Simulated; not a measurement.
# InP: relaxation and set-up runs

The task: find the equilibrium structure of InP, then run the references that a scan would need.

The COD entry's cell or inner coordinates are ideal or old and differ from later refinements, so a difference from it is no clean test against experiment.

Computed with an electronic-structure code (DFT PBEsol, scalar-relativistic, plane waves, PAW, unless a step's input says otherwise).

**The experiment to reproduce.**

A printed reference work, data compilation reports, for a bulk crystal of InP at 291.15 K: lattice constant a 5.86875 Å.

The results are compared with them further down.

## Step 1: The structure to begin with

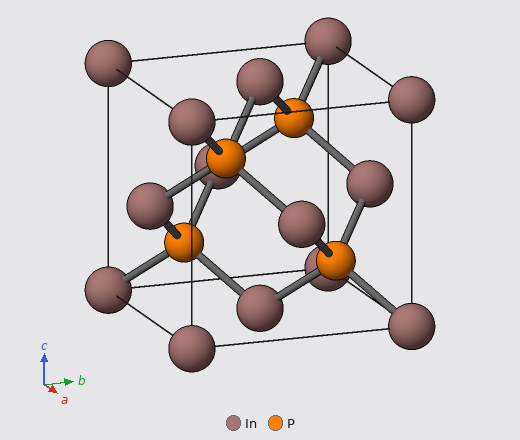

Start, viewed slightly off an axis; indium brown, phosphorus orange. Atoms on the faces are drawn again on the opposite ones. The cell drawn here is the conventional one.

As a file:

```
In P
1.0
     0.00000    2.93050    2.93050
     2.93050    0.00000    2.93050
     2.93050    2.93050    0.00000
In P
1 1
Direct
  0.00000 0.00000 0.00000
  0.75000 0.75000 0.75000
```

Source of the structure: the Crystallography Open Database.

## Step 2: Probe: one point at the start

Input file input.yaml:

```yaml
crystal:
  lattice:
    - [0.0, 2.9305, 2.9305]
    - [2.9305, 0.0, 2.9305]
    - [2.9305, 2.9305, 0.0]
  atoms:
    - { symbol: In, position: [0.0, 0.0, 0.0] }
    - { symbol: P, position: [0.75, 0.75, 0.75] }
basis:
  ecutwfc: 420
kpoints:
  mp_grid: { grid: [6, 6, 6] }
hamiltonian:
  xc: pbesol
  pseudopotentials: { kind: paw, paw: { folder: soft_1 } }
scf:
  occupations: { method: gaussian, width: 0.1 }
output:
  forces: true
  stress: true
  eigenvalues: true
```

Launch:

```sh
dft run input.yaml --threads 4 --pin off --max-ram 8192MiB --backend cpu --events-out ev --progress --plain --runs-dir out
```

The program printed, shortened:

```text
Warning: <dir> the record states the generating functional pbe (its physics header spells it `PBE`), which answers neither for hamiltonian.xc's functional nor for the pbesol family's — results may be inconsistent (PPs are generated against a specific XC)
[...]
Warning: RAYON_NUM_THREADS=4 ignored (pool sized by the plan → 4); use --threads N
[...]
Pseudopotentials: kind: paw
Pseudopotential: In, paw, valence charge 13, recommended cutoff 420 eV (normal), <dir>
Pseudopotential: P, paw, valence charge 5, recommended cutoff 420 eV (normal), <dir>
Functional definition: PBEsol
[...]
Crystal: 2 atoms, lattice volume = 50.333 Å³
Basis set: ecut = 420 eV, 941 PW (Γ), exchange–correlation on 60×60×60 points (8 copies of the dense FFT grid, shifted against one another)
[...]
SCF iter   7: F=-6265.913375 eV  HF=-6265.913375 eV  |F-HF|=1.33e-9  |Δ(HF+E_count)|=   9.04e-8  Δρ=2.06e-6  dr2=2.11e-9  ethr=4.49e-10  ⟨swp⟩=3.1  Hψ=730  notcnv=0
[...]
SCF converged after 7 iterations
Free energy (F): -6265.913375 eV
[...]
E sigma→0 (E₀):  -6265.913375 eV
Entropy (-TS):   -0.000000 eV (-0.000 meV/atom)
Fermi energy:    7.248119 eV
[...]
--- Forces (eV/Å), atoms counted from 1 ---
  atom   1  In    -0.00000000     0.00000000    -0.00000000
  atom   2  P      0.00000000    -0.00000000     0.00000000
[...]
--- Stress (GPa, compression-positive) ---
        0.616803       0.000000      -0.000000
        0.000000       0.616803       0.000000
        0.000000       0.000000       0.616803
  P = ⅓ Tr σ = 0.6168 GPa (6.168 kbar)
--- Band table (eV; the first three rows and the last of 16) ---
  k-point 0: bands = ["-7.2319", "-7.2319", "-7.2319", "-7.0771", "-7.0771", "-4.6121", "6.9342", "6.9342", "6.9342", "7.5449", "10.9397", "10.9397", "10.9397"]
[...]
```

It took 0.33 s on 4 threads of Intel Xeon 6975P-C (Granite Rapids), shared host; peak memory 0.36 GiB.

Read-out: pressure 0.6 GPa, largest force 0.00 eV/Å, gap on this mesh 0.61 eV. The gap decides the next run's mesh: 8×8×8 points and a smearing of 0.02 eV.

## Step 3: Relaxing cell and atoms

input.yaml: that of step 2 with these lines changed.

```diff
@@ -11,3 +11,3 @@
 kpoints:
-  mp_grid: { grid: [6, 6, 6] }
+  mp_grid: { grid: [8, 8, 8] }
 hamiltonian:
@@ -16,3 +16,3 @@
 scf:
-  occupations: { method: gaussian, width: 0.1 }
+  occupations: { method: gaussian, width: 0.02 }
 output:
@@ -21 +21,10 @@
   eigenvalues: true
+  write_density: true
+  write_potential: true
+  elf: true
+  volumetric_format: npy
+relax:
+  adjacent_minimum: "off"
+  f_tol: 0.005
+  max_steps: 80
+  cell: { stress_tol: 0.05 }
```

Launch:

```sh
dft run input.yaml --threads 4 --pin off --max-ram 8192MiB --backend cpu --events-out ev --progress --plain --runs-dir out
```

The program printed:

```text
Warning: <dir> the record states the generating functional pbe (its physics header spells it `PBE`), which answers neither for hamiltonian.xc's functional nor for the pbesol family's — results may be inconsistent (PPs are generated against a specific XC)
Warning: <dir> the record states the generating functional pbe (its physics header spells it `PBE`), which answers neither for hamiltonian.xc's functional nor for the pbesol family's — results may be inconsistent (PPs are generated against a specific XC)
Warning: RAYON_NUM_THREADS=4 ignored (pool sized by the plan → 4); use --threads N
Engine: dft, x86_64-unknown-linux-gnu
[... 4 set-up lines as earlier in the session ...]
  exchange = pbesol_x
  correlation = pbesol_c
Crystal: 2 atoms, lattice volume = 50.333 Å³
Basis set: ecut = 420 eV, 941 PW (Γ), exchange–correlation on 60×60×60 points (8 copies of the dense FFT grid, shifted against one another)
Bands: 13, of which v1, the nominal top of the filled ones, is band 9 counted from 1 (8 counted from 0)
Symmetry: 24 space group operations
Space group: F-43m (ITA 216), of the structure as read, at distance tolerance 3.7e-5 Å
k-points: 29 of 512 (time reversal used)
Non-local potential: In, projectors of the file, l = 0: 2, l = 1: 2, l = 2: 2, l = 3: 1
Non-local potential: P, projectors of the file, l = 0: 2, l = 1: 2, l = 2: 1
PAW form: soft (Blöchl's): semilocal exchange-correlation on the pseudo side does not see the compensation charge
PAW frozen core: In, regenerated for the run's functional, and the local potential with it (the file was generated under x = pbe(κ = 0.804, μ = 0.2195149727645171), c = pbe(β = 0.06672455060314922))
PAW frozen core: P, regenerated for the run's functional, and the local potential with it (the file was generated under x = pbe(κ = 0.804, μ = 0.2195149727645171), c = pbe(β = 0.06672455060314922))
PAW one-centre angular grid: In, 590 points (default); XC on 64 Gauss nodes
PAW one-centre angular grid: P, 110 points (default); XC on 64 Gauss nodes
Initial density: superposition of atomic densities (chi_scale 0.1, normalization cell, long waves kept (reshape's long-wave potential 0.00 eV rms))
Initial wavefunctions: pseudopotential atomic-orbital guess
Functional: x = pbesol(κ = 0.804, μ = 0.12345679012345678), c = pbesol(β = 0.046)
SCF iter   1: F=—  HF=-6266.144642 eV  |F-HF|=—  |Δ(HF+E_count)|=         —  Δρ=3.29e-2  dr2=7.52e-1  ethr=3.10e-3  ⟨swp⟩=6.4  Hψ=2630  notcnv=0
preconditioner: auto → none  [insulator: Δε(μ)=0.909 eV  Ē_g=14.400 eV  σ=0.020 eV  W_gap=1.00  n_scr=14 (ndim 8)  ℏωp=22.2 eV  f_vac=0.000  D(μ)=0.00/eV (n_scr^D=0)  ε∞_Penn≈3.4]
SCF iter   2: F=—  HF=-6265.940485 eV  |F-HF|=—  |Δ(HF+E_count)|=   2.04e-1  Δρ=1.54e-2  dr2=8.53e-2  ethr=3.10e-3  ⟨swp⟩=3.4  Hψ=908  notcnv=0
SCF iter   3: F=—  HF=-6265.926702 eV  |F-HF|=—  |Δ(HF+E_count)|=   1.38e-2  Δρ=5.89e-3  dr2=1.27e-2  ethr=4.74e-4  ⟨swp⟩=2.4  Hψ=629  notcnv=0
SCF iter   4: F=—  HF=-6265.925153 eV  |F-HF|=—  |Δ(HF+E_count)|=   1.55e-3  Δρ=8.15e-4  dr2=2.02e-4  ethr=7.04e-5  ⟨swp⟩=3.4  Hψ=776  notcnv=0
SCF iter   5: F=—  HF=-6265.925102 eV  |F-HF|=—  |Δ(HF+E_count)|=   5.12e-5  Δρ=1.96e-4  dr2=9.10e-6  ethr=1.12e-6  ⟨swp⟩=2.0  Hψ=655  notcnv=0
SCF iter   6: F=—  HF=-6265.925106 eV  |F-HF|=—  |Δ(HF+E_count)|=   4.23e-6  Δρ=1.83e-5  dr2=1.58e-7  ethr=5.06e-8  ⟨swp⟩=2.0  Hψ=477  notcnv=0
SCF iter   7: F=-6265.925106 eV  HF=-6265.925106 eV  |F-HF|=3.32e-9  |Δ(HF+E_count)|=   5.81e-8  Δρ=2.48e-6  dr2=5.73e-9  ethr=5.56e-10  ⟨swp⟩=11.4  Hψ=2878  notcnv=0
SCF 1 converged in 7 iterations: F = -6265.925106 eV  dr2 = 5.73e-9
relax step   1: F+E_penalty+E_count = -6265.92510643 eV  Δ(F+E_penalty+E_count) = +0.000e0 eV  max|allowed force component| = 1.943e-16 eV/Å  Δτ_max = 0.0000 Å  P = +0.616 GPa  Ω = 50.333 Å³  (7 SCF iters, dr2 threshold 1.00e-7 eV, accepted)
Crystal: 2 atoms, lattice volume = 50.856 Å³
Basis set: ecut = 420 eV, 965 PW (Γ), exchange–correlation on 60×60×60 points (8 copies of the dense FFT grid, shifted against one another)
Initial density: handed on by an earlier stage of this run
Initial wavefunctions: those handed on with the density
iter 1 solved again at ethr=1.09e-6 eV; its pass at ethr=3.10e-3 eV (dr2=1.97e-4 eV) is discarded
SCF iter   1: F=—  HF=-6265.925964 eV  |F-HF|=—  |Δ(HF+E_count)|=         —  Δρ=4.60e-4  dr2=2.01e-4  ethr=1.09e-6  ⟨swp⟩=2.9  Hψ=2830  notcnv=0
preconditioner: auto → none  [insulator: Δε(μ)=0.554 eV  Ē_g=14.602 eV  σ=0.020 eV  W_gap=1.00  n_scr=14 (ndim 8)  ℏωp=22.1 eV  f_vac=0.011  D(μ)=0.00/eV (n_scr^D=0)  ε∞_Penn≈3.3]
SCF iter   2: F=—  HF=-6265.925914 eV  |F-HF|=—  |Δ(HF+E_count)|=   5.02e-5  Δρ=1.70e-4  dr2=1.56e-5  ethr=1.09e-6  ⟨swp⟩=2.0  Hψ=486  notcnv=0
SCF iter   3: F=—  HF=-6265.925912 eV  |F-HF|=—  |Δ(HF+E_count)|=   1.90e-6  Δρ=6.98e-5  dr2=2.37e-6  ethr=8.66e-8  ⟨swp⟩=3.0  Hψ=642  notcnv=0
SCF iter   4: F=—  HF=-6265.925912 eV  |F-HF|=—  |Δ(HF+E_count)|=   7.87e-7  Δρ=3.55e-5  dr2=6.38e-7  ethr=1.32e-8  ⟨swp⟩=2.4  Hψ=647  notcnv=0
SCF iter   5: F=-6265.925913 eV  HF=-6265.925913 eV  |F-HF|=1.03e-8  |Δ(HF+E_count)|=   7.82e-8  Δρ=7.71e-6  dr2=2.98e-8  ethr=1.11e-9  ⟨swp⟩=10.9  Hψ=2988  notcnv=0
SCF 2 converged in 5 iterations: F = -6265.925913 eV  dr2 = 2.98e-8
relax step   2: F+E_penalty+E_count = -6265.92591255 eV  Δ(F+E_penalty+E_count) = -8.061e-4 eV  max|allowed force component| = 3.701e-17 eV/Å  Δτ_max = 0.0000 Å  P = -0.088 GPa  Ω = 50.856 Å³  energy of the carried Pulay correction = -4.565e-5 eV  (5 SCF iters, dr2 threshold 2.00e-7 eV, accepted)
Crystal: 2 atoms, lattice volume = 50.790 Å³
iter 1 solved again at ethr=1.53e-8 eV; its pass at ethr=3.10e-3 eV (dr2=2.75e-6 eV) is discarded
SCF iter   1: F=—  HF=-6265.925939 eV  |F-HF|=—  |Δ(HF+E_count)|=         —  Δρ=5.36e-5  dr2=2.82e-6  ethr=1.53e-8  ⟨swp⟩=3.0  Hψ=2752  notcnv=0
preconditioner: auto → none  [insulator: Δε(μ)=0.565 eV  Ē_g=14.604 eV  σ=0.020 eV  W_gap=1.00  n_scr=14 (ndim 8)  ℏωp=22.1 eV  f_vac=0.010  D(μ)=0.00/eV (n_scr^D=0)  ε∞_Penn≈3.3]
SCF iter   2: F=—  HF=-6265.925937 eV  |F-HF|=—  |Δ(HF+E_count)|=   1.90e-6  Δρ=1.85e-5  dr2=1.95e-7  ethr=1.53e-8  ⟨swp⟩=2.0  Hψ=486  notcnv=0
SCF iter   3: F=—  HF=-6265.925937 eV  |F-HF|=—  |Δ(HF+E_count)|=   2.99e-8  Δρ=7.40e-6  dr2=2.54e-8  ethr=1.08e-10  ⟨swp⟩=10.2  Hψ=2736  notcnv=0
SCF iter   4: F=-6265.925937 eV  HF=-6265.925937 eV  |F-HF|=9.46e-11  |Δ(HF+E_count)|=   5.28e-9  Δρ=2.45e-6  dr2=2.79e-9  ethr=1.08e-10  ⟨swp⟩=8.0  Hψ=2008  notcnv=0
SCF 3 converged in 4 iterations: F = -6265.925937 eV  dr2 = 2.79e-9
relax step   3: F+E_penalty+E_count = -6265.92593663 eV  Δ(F+E_penalty+E_count) = -2.408e-5 eV  max|allowed force component| = 5.725e-17 eV/Å  Δτ_max = 0.0000 Å  P = -0.001 GPa  Ω = 50.790 Å³  energy of the carried Pulay correction = -3.993e-5 eV  (4 SCF iters, dr2 threshold 1.94e-8 eV, accepted)
Initial wavefunctions: pseudopotential atomic-orbital guess (no wavefunctions were taken with the density)
iter 1 solved again at ethr=1.23e-6 eV; its pass at ethr=3.10e-3 eV (dr2=2.21e-4 eV) is discarded
SCF iter   1: F=—  HF=-6265.925978 eV  |F-HF|=—  |Δ(HF+E_count)|=         —  Δρ=1.38e-5  dr2=1.08e-8  ethr=1.23e-6  ⟨swp⟩=3.1  Hψ=3717  notcnv=0
eigensolver tolerance schedule: the retry pair's looser diagonalisation over-reported the residual by 20340.12 of it (diagonalisation noise at an unbounded share of the residual, at the tolerance the schedule requests for it); recorded, not acted on — ethr = c·dr2/N_el stays at c = 1.0e-1
SCF iter   2: F=—  HF=-6265.925977 eV  |F-HF|=—  |Δ(HF+E_count)|=   4.18e-7  Δρ=6.86e-6  dr2=5.04e-9  ethr=6.03e-11  ⟨swp⟩=3.8  Hψ=910  notcnv=0
SCF iter   3: F=—  HF=-6265.925977 eV  |F-HF|=—  |Δ(HF+E_count)|=   1.14e-7  Δρ=3.01e-6  dr2=5.03e-10  ethr=2.80e-11  ⟨swp⟩=2.5  Hψ=476  notcnv=0
SCF iter   4: F=—  HF=-6265.925977 eV  |F-HF|=—  |Δ(HF+E_count)|=   2.94e-8  Δρ=4.45e-7  dr2=2.64e-11  ethr=2.80e-12  ⟨swp⟩=2.2  Hψ=496  notcnv=0
SCF iter   5: F=-6265.925977 eV  HF=-6265.925977 eV  |F-HF|=1.00e-11  |Δ(HF+E_count)|=  5.26e-10  Δρ=1.23e-7  dr2=7.32e-12  ethr=1.00e-12  ⟨swp⟩=7.8  Hψ=2145  notcnv=0
SCF 4 converged in 5 iterations: F = -6265.925977 eV  dr2 = 7.32e-12
relax step   4: F+E_penalty+E_count = -6265.92597747 eV  Δ(F+E_penalty+E_count) = -4.084e-5 eV  max|allowed force component| = 9.830e-17 eV/Å  Δτ_max = 0.0000 Å  P = -0.001 GPa  Ω = 50.790 Å³  stress off target by 7.83e-4 GPa  SCF on the basis re-selected at this cell (its energy is not comparable with the rows above)  (5 SCF iters)
basis re-selected at this cell: Δ(F+E_penalty+E_count) = -4.084e-5 eV, ΔP = +0.000 GPa vs the last step (what re-selecting the basis moved, of the pressure what is left beyond the Pulay correction that the steps carried, after the strain that the cell walked since its last selection, with what the two solves' SCF thresholds leave and, on support functions, any second-order correction that the steps lacked; it is no measure of the basis error at this ecutwfc). This SCF's stress stands 7.83e-4 GPa from its target on what of the cell is left free (relax.cell.stress_tol is 5.00e-2 GPa) and its largest allowed force component is 9.83e-17 eV/Å (relax.f_tol is 5.00e-3 eV/Å): within both
SCF converged after 5 iterations
Free energy (F): -6265.925977 eV
Harris-Foulkes:  -6265.925977 eV  (|F-HF|=1.00e-11)
Internal energy: -6265.925977 eV  (E = F + TS)
E sigma→0 (E₀):  -6265.925977 eV
Fermi energy:    7.095775 eV
--- Per-component energies (eV) ---
  E_band       = -54.952945
  E_kinetic    = 287.416999
  E_local      = -1337.458553  (includes V_loc(G=0)·N_el)
  E_nonlocal   = 361.084071
  E_hartree    = 535.073118
  E_xc         = -213.359912
  E_vxc        = -150.124665  (∫ρ·V_xc dr)
  E_paw        = -4681.928552  (= ΣΔE_a)
  E_vpaw       = -286.017145  (= ΣTr[D̂ρ^β])
  E_aug_tail   = 0.000135  (compensation charges beyond the density's cutoff)
  E_ewald      = -1217.035283
  E_core_change = 0.282000  (= ΣΔE_core)
  E_smearing   = -0.000000  (= −TS)
  E_closure    = -0.000000  (closes the sum)
  Σ components = -6265.925977   (vs F -6265.925977, Δ=0.00e0)
--- Forces (eV/Å), atoms counted from 1 ---
  atom   1  In    -0.00000000     0.00000000     0.00000000
  atom   2  P      0.00000000    -0.00000000    -0.00000000
  max |Σ_I F_I| component: 6.48e-17 eV/Å
--- Stress (GPa, compression-positive) ---
       -0.000783       0.000000       0.000000
        0.000000      -0.000783       0.000000
        0.000000       0.000000      -0.000783
  P = ⅓ Tr σ = -0.0008 GPa (-0.008 kbar)
--- Band table (eV; the first three rows and the last of 29) ---
  k-point 0: bands = ["-7.3269", "-7.3269", "-7.3269", "-7.1763", "-7.1763", "-4.6703", "6.8130", "6.8130", "6.8130", "7.3778", "10.8238", "10.8238", "10.8238"]
  k-point 1: bands = ["-7.3455", "-7.3195", "-7.3195", "-7.1762", "-7.1762", "-4.4928", "5.2373", "6.6262", "6.6262", "8.3563", "10.9594", "11.1010", "11.1010"]
  k-point 2: bands = ["-7.3881", "-7.3039", "-7.3039", "-7.1738", "-7.1738", "-3.9968", "3.3448", "6.2549", "6.2549", "8.4911", "11.5232", "11.5232", "12.0103"]
  k-point 28: bands = ["-7.4759", "-7.2681", "-7.2322", "-7.1970", "-7.1616", "-2.2198", "1.1904", "3.8504", "3.8893", "11.0053", "11.1143", "12.2600", "12.8858"]
--- Relaxed structure (3 steps of the walk, 3 accepted, 1 SCFs on fresh bases) ---
  F+E_penalty+E_count = -6265.92597747 eV   max|allowed force component| = 9.830e-17 eV/Å   (the final SCF, on the basis selected at the relaxed cell)
  cell:  # Å, volume = 50.7904 Å³
    - [8.534748155100111e-34, 2.939344227835924, 2.939344227835924]
    - [2.939344227835924, 7.184474566382782e-33, 2.939344227835924]
    - [2.939344227835924, 2.939344227835924, 8.343671703866529e-33]
  atoms:
    - { symbol: In, position: [1.0365195372749772e-33, -1.1158164353809506e-33, -1.1624832201530595e-33] }
    - { symbol: P, position: [0.7499999999999999, 0.7499999999999999, 0.7499999999999999] }
```

Run time: 2.2 s. Hardware: 4 threads of Intel Xeon 6975P-C (Granite Rapids), shared host; peak memory 0.41 GiB.

Relaxation path:

| step | E - E(step 1) (eV/cell) | largest force component (eV/Å) | pressure (GPa) | volume (Å³) |
| --- | --- | --- | --- | --- |
| 1 | 0.0000 | 0.0000 | 0.62 | 50.33 |
| 2 | -0.0008 | 0.0000 | -0.09 | 50.86 |
| 3 | -0.0008 | 0.0000 | 0.00 | 50.79 |
| 4 | -0.0009 | 0.0000 | 0.00 | 50.79 |

Step 1 is the start. Step 4 repeats the geometry before it on a plane-wave basis chosen anew for that cell, so its energy need not be comparable with the rows above.

Lengths and angles in the start's conventional setting:

|  | before | after | change |
| --- | --- | --- | --- |
| a (Å) | 5.861 | 5.879 | +0.3 % |
| b (Å) | 5.861 | 5.879 | +0.3 % |
| c (Å) | 5.861 | 5.879 | +0.3 % |
| volume (Å³/atom) | 25.17 | 25.40 | +0.9 % |
| shortest distance (Å) | 2.538 | 2.546 | +0.3 % |
| space group (0.01 Å) | F-43m | F-43m | same |

The run keeps the 24 symmetry operations of the start, so it could not have lowered the symmetry.

The maps below are laid out on this run's own conventional cell (a, b, c = 5.879, 5.879, 5.879 Å).

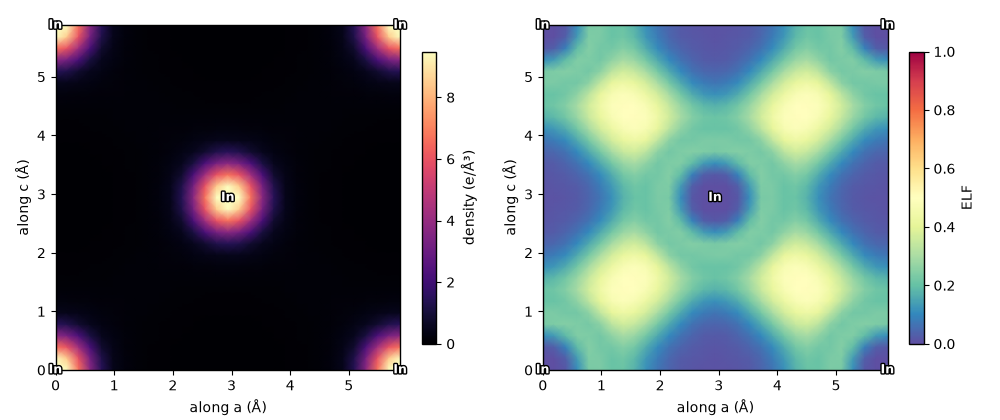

Density (left) and ELF (right) in a lattice plane of the grid's cell (edges 5.88 and 5.88 Å, at 0.000 of the third edge), which holds In. Only atoms in the plane are labelled; the density scale stops at 9.49 e/Å³. Both are smooth fields of the valence electrons: close to the nuclei they are not physical.

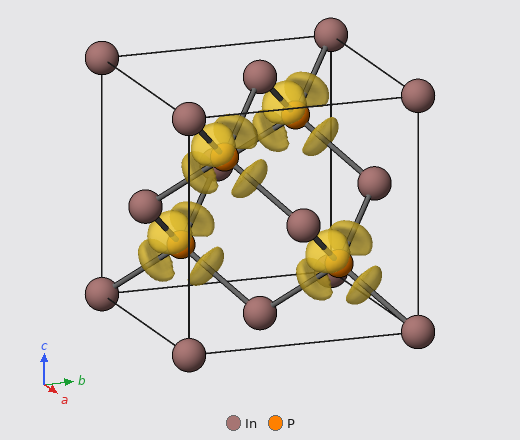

Surface of ELF = 0.83, drawn in one cell.

Maxima of ELF outside the ion cores: 0.89 on the P–In line, 0.8 Å from P.

## Step 4: Relaxing again on a mesh for the new cell

input.yaml: that of step 3 with these lines changed.

```diff
@@ -2,5 +2,5 @@
   lattice:
-    - [0.0, 2.9305, 2.9305]
-    - [2.9305, 0.0, 2.9305]
-    - [2.9305, 2.9305, 0.0]
+    - [0.0, 2.9393442278, 2.9393442278]
+    - [2.9393442278, 0.0, 2.9393442278]
+    - [2.9393442278, 2.9393442278, 0.0]
   atoms:
@@ -11,3 +11,3 @@
 kpoints:
-  mp_grid: { grid: [8, 8, 8] }
+  mp_grid: { grid: [10, 10, 10] }
 hamiltonian:
```

Launch:

```sh
dft run input.yaml --threads 4 --pin off --max-ram 8192MiB --backend cpu --events-out ev --progress --plain --runs-dir out
```

The program printed, shortened:

```text
Warning: <dir> the record states the generating functional pbe (its physics header spells it `PBE`), which answers neither for hamiltonian.xc's functional nor for the pbesol family's — results may be inconsistent (PPs are generated against a specific XC)
[...]
Warning: RAYON_NUM_THREADS=4 ignored (pool sized by the plan → 4); use --threads N
[...]
[... 4 set-up lines as earlier in the session ...]
[...]
  k-point 0: bands = ["-7.3265", "-7.3265", "-7.3265", "-7.1759", "-7.1759", "-4.6715", "6.8116", "6.8116", "6.8116", "7.3770", "10.8234", "10.8234", "10.8234"]
[...]
--- Relaxed structure (1 steps of the walk, 1 accepted, 1 SCFs on fresh bases) ---
  F+E_penalty+E_count = -6265.92791452 eV   max|allowed force component| = 2.035e-16 eV/Å   (the final SCF, on the basis selected at the relaxed cell)
  cell:  # Å, volume = 50.7904 Å³
    - [0.0, 2.9393442278, 2.9393442278]
    - [2.9393442278, 0.0, 2.9393442278]
    - [2.9393442278, 2.9393442278, 0.0]
  atoms:
    - { symbol: In, position: [0.0, 0.0, 0.0] }
    - { symbol: P, position: [0.7500000000000001, 0.7500000000000001, 0.7500000000000001] }
```

It took 1.1 s on 4 threads of Intel Xeon 6975P-C (Granite Rapids), shared host; peak memory 0.42 GiB.

Step by step:

| step | E - E(step 1) (eV/cell) | largest force component (eV/Å) | pressure (GPa) | volume (Å³) |
| --- | --- | --- | --- | --- |
| 1 | 0.0000 | 0.0000 | 0.01 | 50.79 |
| 2 | 0.0000 | 0.0000 | 0.01 | 50.79 |

Step 1 is the start. Step 2 repeats the geometry before it on a plane-wave basis chosen anew for that cell, so its energy need not be comparable with the rows above.

Lengths and angles in the start's conventional setting:

|  | before | after | change |
| --- | --- | --- | --- |
| a (Å) | 5.879 | 5.879 | 0.0 % |
| b (Å) | 5.879 | 5.879 | 0.0 % |
| c (Å) | 5.879 | 5.879 | 0.0 % |
| volume (Å³/atom) | 25.40 | 25.40 | 0.0 % |
| shortest distance (Å) | 2.546 | 2.546 | 0.0 % |
| space group (0.01 Å) | F-43m | F-43m | same |

The run keeps the 24 symmetry operations of the start, so it could not have lowered the symmetry.

The maps below are laid out on this run's own conventional cell (a, b, c = 5.879, 5.879, 5.879 Å).

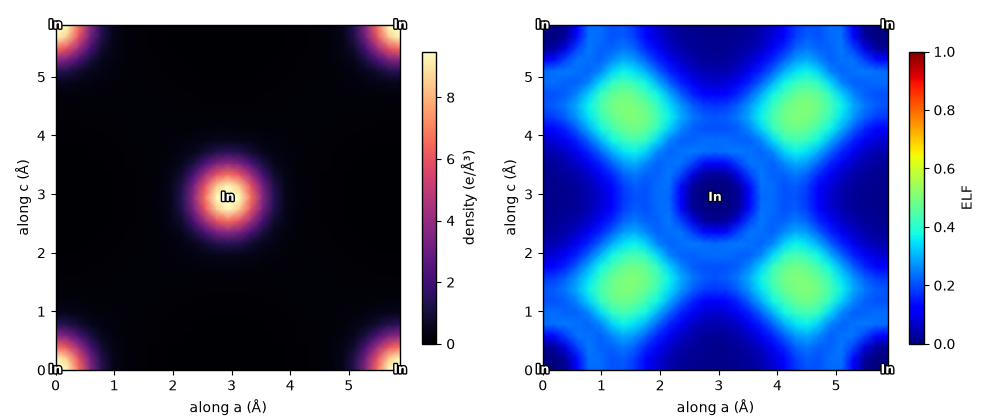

Density (left) and ELF (right) in a lattice plane of the grid's cell (edges 5.88 and 5.88 Å, at 0.000 of the third edge), which holds In. Only atoms in the plane are labelled; the density scale stops at 9.49 e/Å³. Both are smooth fields of the valence electrons: close to the nuclei they are not physical.

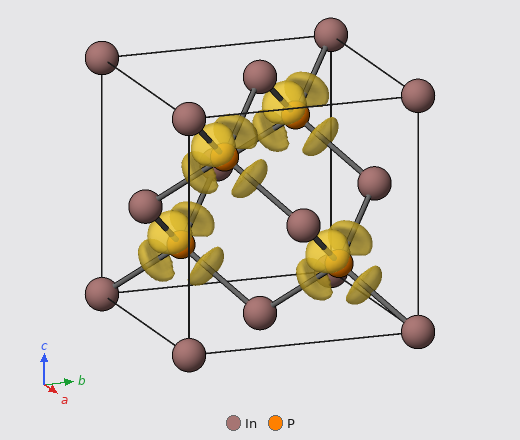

Surface of ELF = 0.83, drawn in one cell.

Outside the cores ELF peaks at 0.89 on the P–In line, 0.8 Å from P.

(Continued in part 2 of 2.)
